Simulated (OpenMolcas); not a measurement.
# UPBE/ANO-RCC-VDZP (DKH2, scramble 0.25) run of CH3F (fluoromethane)

Wanted: an energy scan of CH3F (fluoromethane). 

The results are computed with OpenMolcas 26.06.

2 further runs of the same task are left out: 2 set aside as unsound or not needed.

**What is known from experiment.**

The species is fluoromethane, a symmetric top of C₃ᵥ symmetry, and most of the values are compiled ones from reference works. The compiled geometry has a C–F bond of 1.383 Å, a C–H bond of 1.100 Å and an H–C–H angle of 110.6° [6]; a rounded C–F length of 139 pm is also tabulated [10]. Hard X-ray diffraction on the fluid near and above its critical point gave a C–F distance of 1.416 ± 0.008 Å, independent of density [9]. This distance, called an equilibrium one in the source, comes from a Debye-equation fit with a separate displacement parameter [9]. It exceeds the compiled 1.383 Å by 0.033 Å, about four times its stated uncertainty, and is unusually long for this molecule, so it is a poor reference for the free-molecule geometry. The rotational constant B, perpendicular to the symmetry axis, is 25536.12 MHz [8]. An older microwave value of 0.851204 cm⁻¹ [7] is about 0.07% lower on conversion; the former is preferred because it matches the well-established ground-state constant.

The C–F stretch ν₃ of the isolated monomer lies at 1048.6 cm⁻¹ in the infrared [13]. An older compiled value puts the CH₃ deformation ν₂ at 1468 cm⁻¹ [14], but this figure is closer to the degenerate deformation ν₅, which lies slightly above ν₂, so the assignment is doubtful. The electric dipole moment is given as 6.19 × 10⁻³⁰ C m [1], 1.85 D [2] and 1.858 D [3], which agree to within 0.01 D. The mean static polarisability, from the dielectric constant, is 3.30 × 10⁻⁴⁰ C² m² J⁻¹ [1].

Photoelectron spectroscopy gives an adiabatic ionisation energy of 12.54 eV and a vertical one of 13.05 eV for the 2e orbital [4]; another compilation has 12.47 eV for the first ionisation energy [5]. The vertical value is the one to set beside a calculation at the fixed geometry of the neutral molecule. Core-level binding energies from X-ray photoelectron spectroscopy are 293.6 ± 0.2 eV for C 1s and 692.4 ± 0.2 eV for F 1s [11]. The proton affinity is 598.9 kJ/mol [12], and the C–F bond strength, for dissociation into CH₃ and F, is 460 kJ/mol [10]. Relative to a static calculation, anharmonicity lowers the C–F stretch by roughly 20–30 cm⁻¹, zero-point energy lowers the bond strength by roughly 25 kJ/mol, and the dielectric polarisability includes a positive vibrational part beyond the electronic one.

The compiled ¹H NMR shifts of the methyl protons are 4.26 ppm [18], 4.3 ppm [17] and 4.5 ppm [16], and the geminal ²J(H–H) coupling is −9.6 Hz [15]; these are suited only to coarse comparison.

Sources

[1] a printed reference work, on molecular polarisabilities and hyperpolarisabilities of small molecules
[2] a printed reference work, on gas-phase electric dipole moments of small molecules
[3] a printed reference work, on permittivity and dipole moments of gases
[4] a printed reference work, on ionization energies of small gas-phase molecules
[5] a printed reference work, on gas-phase proton affinities and ionisation energies
[6] a printed reference work, on calculated and experimental geometries of small molecules
[7] a printed reference work, on microwave rotational spectroscopy of symmetric top molecules
[8] a printed reference work, on rotational energy levels of symmetric rotor molecules
[9] "The structure of fluid trifluoromethane and methylfluoride" (2000, arXiv:cond-mat/0006157)
[10] a printed reference work, on naming, properties and preparation of alkyl halides
[11] a printed reference work, on core-level binding energies of small gas molecules
[12] a printed reference work, on gas-phase proton affinities of small molecules
[13] a printed reference work, on infrared predissociation spectroscopy of size-selected molecular clusters
[14] a printed reference work, on photoelectron spectra of fluoromethanes and halogenated ethane
[15] a printed reference work, on geminal proton coupling constants in NMR spectroscopy
[16] a printed reference work, on proton NMR chemical shifts of organic groups
[17] a printed reference work, on proton NMR shifts, units and azeotrope tables
[18] a printed reference work, on proton NMR chemical shifts and substituent effects

The runs below aren't set against these values.

## (1) The system as given

CH3F has 5 atoms, charge 0, and is taken as a singlet. As SMILES, `CF`. Geometry: relaxed at PBE0-D4/def2-TZVP.

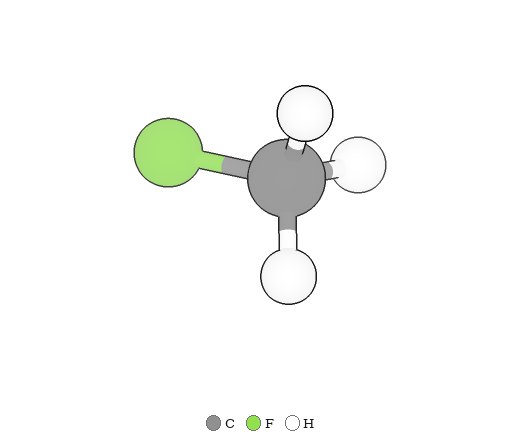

The structure, seen from a chosen angle (carbon grey, fluorine green, hydrogen white).

## (2) The energy along one coordinate at UPBE/ANO-RCC-VDZP (DKH2, scramble 0.25)

Input file point1.xyz:

```xyz
5
R = 3.277
C      1.685412     1.352585     0.139408
F      2.830212     0.609185    -0.036992
H     -0.918700    -0.626900    -0.058000
H      1.631312     2.115685    -0.640392
H      1.716312     1.828185     1.122308
```

Input file test.inp:

```
* CH3F Kohn-Sham DFT

&GATEWAY
  Coord=point1.xyz
  Basis=ANO-RCC-VDZP
  Group=NoSym

&SEWARD

&SCF
  UHF
  KSDFT=PBE
  Scramble=0.25
  PrOrbitals=0
>>> ForEach K in (1, 2, 3, 4, 5, 6, 7, 8, 9)

&GATEWAY
  Coord=$CurrDir/point$K.xyz
  Basis=ANO-RCC-VDZP
  Group=NoSym

&SEWARD

&SCF
  UHF
  KSDFT=PBE
  PrOrbitals=0
  FileOrb=$Project.UhfOrb
>>> EndDo
```

Run with:

```console
$ export MOLCAS_MEM=1860
$ pymolcas test.inp > test.log
```

Standard output:

```text
--- Start Module: gateway ---
[...]
--- Stop Module: gateway /rc=_RC_ALL_IS_WELL_ ---
[...]
      Basis functions           43
[...]
       Convergence after  19 Iterations
[...]
::    Total KS-DFT energy                            -139.5773142302
[...]
       Convergence after   3 Iterations
[...]
::    Total KS-DFT energy                            -139.5773142303
[...]
       Convergence after  11 Iterations
[...]
::    Total KS-DFT energy                            -139.5851941397
[...]
       Convergence after   9 Iterations
[...]
::    Total KS-DFT energy                            -139.7450418595
[...]
       Convergence after   9 Iterations
[...]
::    Total KS-DFT energy                            -139.7495627646
[...]
--- Start Module: seward ---
[...]
--- Stop Module: seward /rc=_RC_ALL_IS_WELL_ ---
[...]
--- Start Module: scf ---
[...]
       Convergence after   9 Iterations
[...]
::    Total KS-DFT energy                            -139.7389558855
[...]
      Total spin, S                                    -0.0000000000
[...]
      Total electronic charge=   18.000000
      Total            charge=   -0.000000
[...]
      Dipole Moment (debye):
      Origin of the operator (angstrom)=    0.4779   -0.4291   -0.0930
                   X= -1.5295E+00               Y=  9.3556E-01               Z=  2.2629E-01           Total=  1.8072E+00
      Quadrupole Moment (debye*angstrom):
[...]
--- Stop Module: scf /rc=_RC_ALL_IS_WELL_ ---
[...]
```

It took 80 s on 1 thread of AMD EPYC 7R43 (Zen 3), shared host; peak memory 0.38 GiB.

The scan, from its lowest point:

| H3–C1 (Å) | energy (kJ/mol) |
| --- | --- |
| 3.277 | 452.2 |
| 2.621 | 431.5 |
| 2.185 | 365.5 |
| 1.857 | 261.4 |
| 1.584 | 154.1 |
| 1.365 | 64.0 |
| 1.202 | 11.9 |
| 1.092 | 0.0 |
| 0.983 | 27.8 |

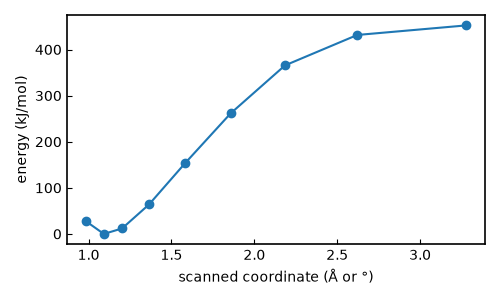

Energy along the scan.

## (3) Summary of results

At UPBE/ANO-RCC-VDZP (DKH2, scramble 0.25):

| quantity | value |
| --- | --- |
| lowest energy of the scan | -139.74956 Eh |
